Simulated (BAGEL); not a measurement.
# CH2F2 (difluoromethane): a chain of runs

We compute the energy (HF/6-31G*), then the energy (NEVPT2(2,2)/6-31G*), then a single-point energy (CASPT2(2,2)/6-31G*) of CH2F2 (difluoromethane). 

The results are computed with BAGEL 1.2.2.

1 further run of the same task is left out (set aside as unsound or not needed).

**What is known from experiment.**

Difluoromethane is a near-prolate asymmetric top, and its rotational constants are A = 1.639, B = 0.354 and C = 0.309 cm⁻¹ [4]. Compiled values of the gas-phase electric dipole moment are 1.97 D [8], 1.978 D [9] and 6.54 × 10⁻³⁰ C m [7]; the last is an older value and, once converted, slightly below the other two.

Three ground-state vibrational wavenumbers come from an older compilation: 1508 cm⁻¹ for the CH₂ deformation ν₂, 1079 cm⁻¹ for the C–F stretch ν₃ and 532 cm⁻¹ for the CF₂ deformation ν₄ [12]. The ν₃ value is unusual, since this fundamental is normally placed near 1110 cm⁻¹.

The standard enthalpy of formation of the gas is given as −452.2 kJ/mol [5] and −452.3 kJ/mol [6]. An older compiled value, −106.3 kcal/mol [2], is less negative by about 7 kJ/mol. The atomization enthalpy of 420.1 kcal/mol [2] probably rests on that older value and would then be slightly too low. A static calculation leaves out the zero-point energy, roughly 20 kcal/mol, and so gives a larger atomization energy than the measured enthalpy.

The first ionisation energy is 12.71 eV [10]. Dissociative photoionization to CHF₂⁺ and a hydrogen atom has a 0 K onset of 13.060 ± 0.015 eV [1]. The C 1s binding energy, from X-ray photoelectron spectroscopy of the gas, is 296.4 ± 0.2 eV [3].

In the vacuum-ultraviolet absorption spectrum, the first band is centred on 9.28 eV, a value quoted from earlier work that compared absorption with fluorescence [11]. The second band, recorded with synchrotron radiation on commercial gas at room temperature, is most intense at 10.285 eV, above its apparent onset; it is assigned to a Rydberg state with n = 3, whereas the first band is described as largely valence in character [11]. In a reanalysed earlier spectrum, a peak at 11.732 eV is assigned, with the help of a calculation, to the 3¹B₁ valence state, which accounts for some of the peaks in the third band but not for its whole range [11]. The most intense band of the spectrum, also from earlier data, is about 2 eV wide with a broad maximum near 15.7 eV; it overlaps the band before it and is held to contain both valence and Rydberg states, so the maximum is not the energy of a single transition [11].

Sources

[1] a printed reference work, on dissociative photoionization thermochemistry of fluorinated ethenes
[2] a printed reference work, on atomization energies and formation heats of organic molecules
[3] a printed reference work, on core-level binding energies of small gas molecules
[4] a printed reference work, on rotational constants, vibrational frequencies and rotation barriers of molecules
[5] a printed reference work, on standard thermodynamic properties of carbon compounds
[6] a printed reference work, on standard thermodynamic properties of chemical substances
[7] a printed reference work, on molecular polarisabilities and hyperpolarisabilities of small molecules
[8] a printed reference work, on gas-phase electric dipole moments of small molecules
[9] a printed reference work, on electric dipole moments of small molecules
[10] a printed reference work, on gas-phase proton affinities and ionisation energies
[11] "The valence and Rydberg states of difluoromethane: A combined experimental vacuum ultraviolet spectrum absorption and theoretical study by ab initio configuration interaction and density functional computations" (2023, arXiv:2307.13354)
[12] a printed reference work, on photoelectron spectra of fluoromethanes and halogenated ethane

This is context; the session makes no direct comparison.

### Step 1. The system as given

The species is CH2F2 (5 atoms), meant as a singlet with charge 0. SMILES: `FCF`. One bond was lengthened or shortened from a relaxed shape.

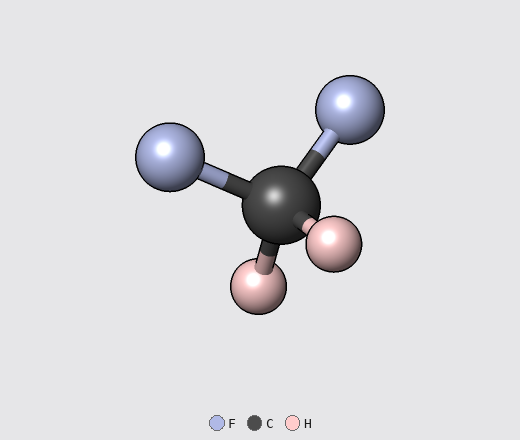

Viewed from a chosen angle; fluorine light blue, carbon dark grey, hydrogen pink.

### Step 2. The energy at HF/6-31G(d) (density fitting with svp-jkfit, spherical functions) (run 1)

input.json reads:

```json
{ "bagel" : [

{
  "title" : "molecule",
  "basis" : "6-31gs.json",
  "df_basis" : "svp-jkfit",
  "angstrom" : true,
  "geometry" : [
    { "atom" : "F", "xyz" : [      -1.050384,       0.328574,       0.784864 ] },
    { "atom" : "C", "xyz" : [       0.033016,       0.120474,       0.004264 ] },
    { "atom" : "F", "xyz" : [       1.113416,      -0.041826,       0.799764 ] },
    { "atom" : "H", "xyz" : [      -0.142700,      -0.932900,      -0.659500 ] },
    { "atom" : "H", "xyz" : [       0.188216,       1.001574,      -0.624536 ] }
  ]
},

{
  "title" : "hf"
},

{
  "title" : "print",
  "file" : "orbitals.molden",
  "orbitals" : true
}

]}
```

The basis set 6-31G* is read from a file made from the Basis Set Exchange's data (not shown).

On the command line:

```bash
$ BAGEL_NUM_THREADS=1 BAGEL input.json > input.out
```

What it wrote:

```text
* using 1 threads per process

  ===============================================================
  ===============================================================

  *** Geometry ***

  { "atom" : "F", "xyz" : [     -1.984938,      0.620915,      1.483178 ] },
  { "atom" : "C", "xyz" : [      0.062391,      0.227663,      0.008058 ] },
  { "atom" : "F", "xyz" : [      2.104051,     -0.079040,      1.511335 ] },
  { "atom" : "H", "xyz" : [     -0.269664,     -1.762926,     -1.246274 ] },
  { "atom" : "H", "xyz" : [      0.355677,      1.892701,     -1.180202 ] },

  Number of auxiliary basis functions:      265

  Since a DF basis is specified, we compute 2- and 3-index integrals:
    o Being stored without compression. Storage requirement is 0.004 GB

  Number of basis functions:       46
  Number of electrons      :       26

    * METHOD: MOLECULE                             0.08

  *** RHF ***

  === Nuclear Repulsion ===
    76.7799082717

      * DIIS with orbital gradients will be used.

  === RHF iteration (6-31gs.json) ===
      0       -237.72296680          0.03166979           0.01
      1       -237.82414354          0.01982258           0.01
      2       -237.87561031          0.00182632           0.01
      3       -237.87644509          0.00031810           0.01
      4       -237.87647728          0.00010680           0.01
      5       -237.87648110          0.00002551           0.01
      6       -237.87648134          0.00000420           0.01
      7       -237.87648135          0.00000072           0.01
      8       -237.87648135          0.00000036           0.01
      9       -237.87648135          0.00000007           0.01
     10       -237.87648135          0.00000001           0.01
    * SCF iteration converged.

    * Permanent dipole moment:
           (   -0.010246,    -0.028258,     0.788790) a.u.

    * METHOD: HF                                   0.14

    * METHOD: PRINT                                0.00

  ===============================================================
```

Wall time 0.46 s (1 thread of Arm Neoverse V2, shared host); peak memory 0.14 GiB.

### Step 3. A single-point energy at NEVPT2(2,2)/6-31G(d) (density fitting with svp-jkfit, spherical functions) (run 2)

nevpt2.json reads:

```json
{ "bagel" : [

{
  "title" : "molecule",
  "basis" : "6-31gs.json",
  "df_basis" : "svp-jkfit",
  "angstrom" : "true",
  "geometry" : [
    { "atom" : "F", "xyz" : [      -1.050384,       0.328574,       0.784864 ] },
    { "atom" : "C", "xyz" : [       0.033016,       0.120474,       0.004264 ] },
    { "atom" : "F", "xyz" : [       1.113416,      -0.041826,       0.799764 ] },
    { "atom" : "H", "xyz" : [      -0.142700,      -0.932900,      -0.659500 ] },
    { "atom" : "H", "xyz" : [       0.188216,       1.001574,      -0.624536 ] }
  ]
},

{ "title" : "hf" },

{ "title" : "nevpt2", "nstate" : 1, "nact" : 2, "nclosed" : 12, "active" : [8, 14], "maxiter" : 200, "natocc" : "true", "ncore" : 3 },

{ "title" : "print", "file" : "orbitals.molden", "orbitals" : "true" }

]}
```

The basis set 6-31G* is read from a file made from the Basis Set Exchange's data (not shown).

On the command line:

```bash
$ BAGEL_NUM_THREADS=1 BAGEL nevpt2.json > nevpt2.out
```

What it wrote:

```text
* using 1 threads per process

  ===============================================================
  ===============================================================

  *** Geometry ***

[... 29 lines left out ...]
    * SCF iteration converged.
[... 1 line left out ...]
    * Permanent dipole moment:
[... 28 lines left out ...]
    * Second-order optimization converged. *
[... 9 lines left out ...]
     * ci vector, state   0, <S^2> = 0.0000
       2.     0.9919706135
       .2    -0.1264685812

  === DF-NEVPT2 calculation ===

    * 3-index integral transformation done
    * assembly done

      NEVPT2 correlation energy:   -0.4467996260      0.03

          (+0)     -0.4019553745
          (+0)'    -0.0120458128
          (+1)     -0.0086546984
          (+1)'    -0.0000000000
          (+2)     -0.0001535372
          (-1)     -0.0190960493
          (-1)'     0.0000000000
          (-2)     -0.0048941538

      NEVPT2 total energy:       -238.3459338555

    * METHOD: NEVPT2                               0.48

    * METHOD: PRINT                                0.00

  ===============================================================
```

Run time: 0.95 s. Hardware: 1 thread of Arm Neoverse V2, shared host; peak memory 0.14 GiB.

### Step 4. The energy at CASPT2(2,2)/6-31G(d) (density fitting with svp-jkfit, spherical functions) (run 3)

input.json reads:

```json
{ "bagel": [

{
  "title": "molecule",
  "basis": "6-31gs.json",
  "df_basis": "svp-jkfit",
  "angstrom": "true",
  "geometry": [
    { "atom": "F", "xyz": [      -1.050384,       0.328574,       0.784864 ] },
    { "atom": "C", "xyz": [       0.033016,       0.120474,       0.004264 ] },
    { "atom": "F", "xyz": [       1.113416,      -0.041826,       0.799764 ] },
    { "atom": "H", "xyz": [      -0.142700,      -0.932900,      -0.659500 ] },
    { "atom": "H", "xyz": [       0.188216,       1.001574,      -0.624536 ] }
  ]
},

{
  "title": "hf"
},

{
  "title": "casscf",
  "nstate": 1,
  "nact": 2,
  "nclosed": 12,
  "active": [8, 14],
  "maxiter": 200,
  "natocc": "true"
},

{
  "title": "print",
  "file": "orbitals.molden",
  "orbitals": "true"
},

{
  "title": "smith",
  "method": "caspt2",
  "ms": "true",
  "xms": "true",
  "sssr": "true",
  "shift": 0.2,
  "shift_imag": "true",
  "ncore": 3
}

]}
```

The basis set 6-31G* is read from a file made from the Basis Set Exchange's data (not shown).

On the command line:

```bash
$ BAGEL_NUM_THREADS=1 BAGEL input.json > input.out
```

What it wrote:

```text
* using 1 threads per process

  ===============================================================
  ===============================================================

  *** Geometry ***

[... 31 lines left out ...]
    * Permanent dipole moment:
[... 37 lines left out ...]
     * ci vector, state   0, <S^2> = 0.0000
[... 21 lines left out ...]
       #      aibj      arbs      arbi      airj      risj      airs      arst      rist         Etot      error   time
[... 9 lines left out ...]
      ------------------------------------------------------------------------------------------------------------------

    * CASPT2 energy : state  0     -238.3492691928
        w/o shift correction       -238.3480980033
        reference weight              0.9017236430

    * METHOD: SMITH                                0.17

  ===============================================================
```

Wall time 1.2 s (1 thread of Arm Neoverse V2, shared host); peak memory 0.14 GiB.

### Step 5. What came out

```
                               quantity          value
         run 1, HF/6-31G*: total energy  -237.87648 Eh
        run 1, HF/6-31G*: dipole moment         2.01 D
          run 1, HF/6-31G*: HOMO energy      -13.81 eV
          run 1, HF/6-31G*: LUMO energy        6.10 eV
        run 1, HF/6-31G*: HOMO–LUMO gap       19.92 eV
run 2, NEVPT2(2,2)/6-31G*: total energy  -238.34593 Eh
run 3, CASPT2(2,2)/6-31G*: total energy  -238.34927 Eh
```
